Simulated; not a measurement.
# PbSe: band edges up the ladder

Aim: the band edges of PbSe at several levels of theory, all at one geometry, and what each level costs.

Method: DFT PBEsol, scalar-relativistic, plane waves, PAW.

That is the level of the relaxation; later steps name their own.

1 further run of the same task is left out (set aside as unsound or not needed).

**The experiment to reproduce.**

A printed reference work, monograph reports, for a bulk crystal of PbSe at 4.2 K: band gap 0.15 eV (direct).

How close the calculation comes is told below.

## 1. The structure to begin with

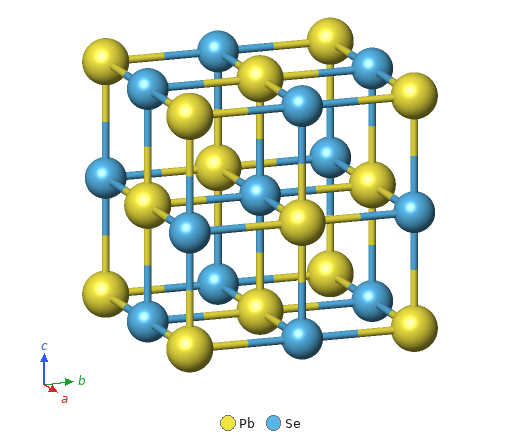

Start, viewed slightly off an axis; lead yellow, selenium blue. Atoms on the faces are drawn again on the opposite ones. The cell drawn here is the conventional one.

Coordinates:

```cif
data_structure
_symmetry_space_group_name_H-M 'P 1'
_symmetry_Int_Tables_number 1
_cell_length_a 4.3155
_cell_length_b 4.3155
_cell_length_c 4.3155
_cell_angle_alpha 60.000
_cell_angle_beta 60.000
_cell_angle_gamma 60.000
_cell_volume 56.83
loop_
_atom_site_label
_atom_site_type_symbol
_atom_site_fract_x
_atom_site_fract_y
_atom_site_fract_z
_atom_site_occupancy
Pb1 Pb 0.00000 0.00000 0.00000 1
Se1 Se 0.50000 0.50000 0.50000 1
```

It goes back to an entry of the Materials Project.

This cell was relaxed beforehand with the same method: volume 28.42 Å³/atom, gap on the mesh 0.17 eV.

## 2. Band edges over the whole zone

Input file input.yaml:

```yaml
crystal:
  lattice:
    - [0.0, 3.0515241141, 3.0515241141]
    - [3.0515241141, 0.0, 3.0515241141]
    - [3.0515241141, 3.0515241141, 0.0]
  atoms:
    - { symbol: Pb, position: [0.0, 0.0, 0.0] }
    - { symbol: Se, position: [0.5, 0.5, 0.5] }
basis:
  ecutwfc: 420
kpoints:
  mp_grid: { grid: [10, 10, 10] }
  band_path: { path: [VBM, CBM], npoints: 2 }
hamiltonian:
  xc: pbesol
scf:
  occupations: { method: gaussian, width: 0.01 }
output:
  forces: true
  stress: true
  eigenvalues: true
```

Command:

```
$ dft run input.yaml --threads 1 --pin off --max-ram 2560MiB --backend cpu --events-out ev --progress --plain --runs-dir out
```

What it wrote (excerpt; [...] marks lines left out):

```text
Warning: RAYON_NUM_THREADS=1 ignored (pool sized by the plan → 1); use --threads N
[...]
Pseudopotentials: kind: paw
Pseudopotential: Pb, paw, valence charge 14, recommended cutoff 420 eV (normal), Pb.paw
Pseudopotential: Se, paw, valence charge 16, recommended cutoff 420 eV (normal), Se.paw
Functional definition: PBEsol
[...]
Crystal: 2 atoms, lattice volume = 56.830 Å³
Basis set: ecut = 420 eV, 1139 PW (Γ), exchange–correlation on 60×60×60 points (8 copies of the dense FFT grid, shifted against one another)
Bands: 19, of which v1, the nominal top of the filled ones, is band 15 counted from 1 (14 counted from 0)
Symmetry: 48 space group operations
Space group: Fm-3m (ITA 225), of the structure as read, at distance tolerance 3.8e-5 Å
k-points: 47 of 1000
[...]
SCF iter   1: F=—  HF=-17180.217752 eV  |F-HF|=—  |Δ(HF+E_count)|=         —  Δρ=2.37e-3  dr2=5.97e-3  ethr=1.77e-3  ⟨swp⟩=6.3  Hψ=4309  notcnv=0
[...]
SCF iter   6: F=-17180.215002 eV  HF=-17180.215002 eV  |F-HF|=1.58e-8  |Δ(HF+E_count)|=   2.13e-7  Δρ=4.88e-6  dr2=1.15e-8  ethr=3.33e-10  ⟨swp⟩=5.2  Hψ=4114  notcnv=0
[...]
NSCF: frozen V_eff on 16 k-points
NSCF: frozen V_eff on 16 k-points
NSCF: frozen V_eff on 16 k-points
NSCF: frozen V_eff on 12 k-points
NSCF: frozen V_eff on 6 k-points
NSCF: frozen V_eff on 3 k-points
NSCF: frozen V_eff on 6 k-points
NSCF: frozen V_eff on 3 k-points
NSCF: frozen V_eff on 3 k-points
NSCF: frozen V_eff on 3 k-points
NSCF: frozen V_eff on 3 k-points
SCF converged after 6 iterations
Free energy (F): -17180.215002 eV
[...]
E sigma→0 (E₀):  -17180.215002 eV
Fermi energy:    9.110045 eV
[...]
--- Forces (eV/Å), atoms counted from 1 ---
  atom   1  Pb    -0.00000000     0.00000000    -0.00000000
  atom   2  Se     0.00000000    -0.00000000    -0.00000000
[...]
--- Stress (GPa, compression-positive) ---
       -0.002492       0.000000       0.000000
       -0.000000      -0.002492      -0.000000
        0.000000      -0.000000      -0.002492
  P = ⅓ Tr σ = -0.0025 GPa (-0.025 kbar)
--- Band table (eV; the first three rows and the last of 47) ---
  k-point 0: bands = ["-38.3033", "-38.3033", "-38.3009", "-38.3009", "-38.3009", "-7.7602", "-7.7602", "-7.7602", "-7.7596", "-7.7596", "-4.6703", "2.7045", "7.1023", "7.1023", "7.1023", "13.7139", "13.7139", "13.7139", "15.4504"]
[...]
```

Wall time 2.7 s (1 thread of Intel Xeon 6975P-C (Granite Rapids), shared host); peak memory 0.4 GiB.

## 3. Levels with PBEsol

input.yaml: that of step 2 with these lines changed.

```diff
@@ -12,3 +12,12 @@
   mp_grid: { grid: [10, 10, 10] }
-  band_path: { path: [VBM, CBM], npoints: 2 }
+  band_path:
+    path:
+      - [0.0, 0.0, 0.0]
+      - [0.5, 0.0, 0.5]
+      - [0.625, 0.25, 0.625]
+      - [0.375, 0.375, 0.75]
+      - [0.5, 0.5, 0.5]
+      - [0.5, 0.25, 0.75]
+      - [0.0, 0.0, 0.5]
+    npoints: 1
 hamiltonian:
@@ -17,2 +26,3 @@
   occupations: { method: gaussian, width: 0.01 }
+  n_extra_bands: 4
 output:
```

Command:

```
$ dft run input.yaml --threads 1 --pin off --max-ram 2560MiB --backend cpu --events-out ev --progress --plain --runs-dir out
```

What it wrote:

```text
Warning: RAYON_NUM_THREADS=1 ignored (pool sized by the plan → 1); use --threads N
scf.n_extra_bands = 4 over 15 filled bands (N_el = 30.0): the run solves 19 bands
Engine: dft, x86_64-unknown-linux-gnu
Pseudopotentials: kind: paw
Pseudopotential: Pb, paw, valence charge 14, recommended cutoff 420 eV (normal), Pb.paw
Pseudopotential: Se, paw, valence charge 16, recommended cutoff 420 eV (normal), Se.paw
Functional definition: PBEsol
  exchange = pbesol_x
  correlation = pbesol_c
Crystal: 2 atoms, lattice volume = 56.830 Å³
Basis set: ecut = 420 eV, 1139 PW (Γ), exchange–correlation on 60×60×60 points (8 copies of the dense FFT grid, shifted against one another)
Bands: 19, of which v1, the nominal top of the filled ones, is band 15 counted from 1 (14 counted from 0)
Symmetry: 48 space group operations
Space group: Fm-3m (ITA 225), of the structure as read, at distance tolerance 3.8e-5 Å
k-points: 47 of 1000
Non-local potential: Pb, projectors of the file, l = 0: 2, l = 1: 2, l = 2: 2, l = 3: 2
Non-local potential: Se, projectors of the file, l = 0: 2, l = 1: 2, l = 2: 3, l = 3: 1
PAW form: soft (Blöchl's): semilocal exchange-correlation on the pseudo side does not see the compensation charge
PAW frozen core: Pb, regenerated for the run's functional, and the local potential with it (the file was generated under x = pbe(κ = 0.804, μ = 0.2195149727645171), c = pbe(β = 0.06672455060314922))
PAW frozen core: Se, regenerated for the run's functional, and the local potential with it (the file was generated under x = pbe(κ = 0.804, μ = 0.2195149727645171), c = pbe(β = 0.06672455060314922))
PAW one-centre angular grid: Pb, 590 points (default); XC on 64 Gauss nodes
PAW one-centre angular grid: Se, 590 points (default); XC on 64 Gauss nodes
Initial density: superposition of atomic densities (neutral atoms: chi_scale 0, normalization atom), corrected by the library's trained network
Initial wavefunctions: pseudopotential atomic-orbital guess
Functional: x = pbesol(κ = 0.804, μ = 0.12345679012345678), c = pbesol(β = 0.046)
SCF iter   1: F=—  HF=-17180.217752 eV  |F-HF|=—  |Δ(HF+E_count)|=         —  Δρ=2.37e-3  dr2=5.97e-3  ethr=1.77e-3  ⟨swp⟩=6.3  Hψ=4309  notcnv=0
preconditioner: auto → none  [insulator: Δε(μ)=0.139 eV  Ē_g=15.245 eV  σ=0.010 eV  W_gap=1.00  n_scr=14 (ndim 8)  ℏωp=22.0 eV  f_vac=0.019  D(μ)=0.00/eV (n_scr^D=0)  ε∞_Penn≈3.1]
SCF iter   2: F=—  HF=-17180.215213 eV  |F-HF|=—  |Δ(HF+E_count)|=   2.54e-3  Δρ=1.10e-3  dr2=7.69e-4  ethr=1.99e-5  ⟨swp⟩=2.8  Hψ=1781  notcnv=0
SCF iter   3: F=—  HF=-17180.214991 eV  |F-HF|=—  |Δ(HF+E_count)|=   2.22e-4  Δρ=3.44e-4  dr2=4.85e-5  ethr=2.56e-6  ⟨swp⟩=3.0  Hψ=1744  notcnv=0
SCF iter   4: F=—  HF=-17180.215000 eV  |F-HF|=—  |Δ(HF+E_count)|=   8.29e-6  Δρ=1.19e-4  dr2=3.79e-6  ethr=1.62e-7  ⟨swp⟩=2.8  Hψ=1599  notcnv=0
SCF iter   5: F=—  HF=-17180.215003 eV  |F-HF|=—  |Δ(HF+E_count)|=   2.84e-6  Δρ=2.29e-5  dr2=2.60e-7  ethr=1.26e-8  ⟨swp⟩=2.0  Hψ=1590  notcnv=0
SCF iter   6: F=-17180.215002 eV  HF=-17180.215002 eV  |F-HF|=1.58e-8  |Δ(HF+E_count)|=   2.13e-7  Δρ=4.88e-6  dr2=1.15e-8  ethr=3.33e-10  ⟨swp⟩=5.2  Hψ=4114  notcnv=0
SCF 1 converged in 6 iterations: F = -17180.215002 eV  dr2 = 1.15e-8
NSCF: frozen V_eff on 7 k-points
SCF converged after 6 iterations
Free energy (F): -17180.215002 eV
Harris-Foulkes:  -17180.215002 eV  (|F-HF|=1.58e-8)
Internal energy: -17180.215002 eV  (E = F + TS)
E sigma→0 (E₀):  -17180.215002 eV
Fermi energy:    9.110045 eV
--- Per-component energies (eV) ---
  E_band       = -426.343204
  E_kinetic    = 406.222935
  E_local      = -3516.944839  (includes V_loc(G=0)·N_el)
  E_nonlocal   = -240.728224
  E_hartree    = 1635.271493
  E_xc         = -322.986870
  E_vxc        = -231.491907  (∫ρ·V_xc dr)
  E_paw        = -12121.405478  (= ΣΔE_a)
  E_vpaw       = -113.949545  (= ΣTr[D̂ρ^β])
  E_aug_tail   = -0.000518  (compensation charges beyond the density's cutoff)
  E_ewald      = -3020.714068
  E_core_change = 1.070567  (= ΣΔE_core)
  E_smearing   = -0.000000  (= −TS)
  E_closure    = -0.000000  (closes the sum)
  Σ components = -17180.215002   (vs F -17180.215002, Δ=0.00e0)
--- Forces (eV/Å), atoms counted from 1 ---
  atom   1  Pb    -0.00000000     0.00000000    -0.00000000
  atom   2  Se     0.00000000    -0.00000000    -0.00000000
  max |Σ_I F_I| component: 1.36e-30 eV/Å
--- Stress (GPa, compression-positive) ---
       -0.002492       0.000000       0.000000
       -0.000000      -0.002492      -0.000000
        0.000000      -0.000000      -0.002492
  P = ⅓ Tr σ = -0.0025 GPa (-0.025 kbar)
--- Band table (eV; the first three rows and the last of 47) ---
  k-point 0: bands = ["-38.3033", "-38.3033", "-38.3009", "-38.3009", "-38.3009", "-7.7602", "-7.7602", "-7.7602", "-7.7596", "-7.7596", "-4.6703", "2.7045", "7.1023", "7.1023", "7.1023", "13.7139", "13.7139", "13.7139", "15.4504"]
  k-point 1: bands = ["-38.3033", "-38.3033", "-38.3009", "-38.3009", "-38.3009", "-7.7622", "-7.7622", "-7.7598", "-7.7567", "-7.7567", "-4.5925", "2.4361", "7.1289", "7.1289", "7.2916", "12.9289", "13.2372", "13.2372", "15.2801"]
  k-point 2: bands = ["-38.3033", "-38.3033", "-38.3008", "-38.3008", "-38.3008", "-7.7687", "-7.7687", "-7.7589", "-7.7480", "-7.7480", "-4.3705", "1.7875", "7.2084", "7.2084", "7.7144", "11.6831", "12.3327", "12.3327", "15.2513"]
  k-point 46: bands = ["-38.3033", "-38.3033", "-38.3008", "-38.3008", "-38.3007", "-7.8635", "-7.7576", "-7.7574", "-7.7368", "-7.7127", "-3.1599", "1.0029", "4.4315", "4.9678", "7.8310", "11.3132", "13.5406", "14.2627", "15.9578"]
```

It took 1.8 s on 1 thread of Intel Xeon 6975P-C (Granite Rapids), shared host; peak memory 0.39 GiB.

Levels at named points, in eV from the top of the last band filled by count:

| point | band 13 | band 14 | band 15 | band 16 | band 17 | band 18 |
| --- | --- | --- | --- | --- | --- | --- |
| Γ | -1.92 | -1.92 | -1.92 | 4.69 | 4.69 | 4.69 |
| X | -5.11 | -3.31 | -3.31 | 3.54 | 5.61 | 5.61 |
| U | -4.69 | -2.80 | -2.46 | 3.33 | 3.99 | 5.40 |
| K | -4.69 | -2.80 | -2.46 | 3.33 | 3.99 | 5.40 |
| L | -1.51 | -1.51 | 0.00 | 0.17 | 1.62 | 1.62 |
| W | -4.34 | -4.34 | -0.81 | 1.82 | 4.88 | 4.88 |
| top* | -1.51 | -1.51 | 0.00 | 0.17 | 1.62 | 1.62 |

* Points where the relaxation's level has its edges, typed into the path; another level's edges can lie beside them.

(Part 1 of 2 ends here.)
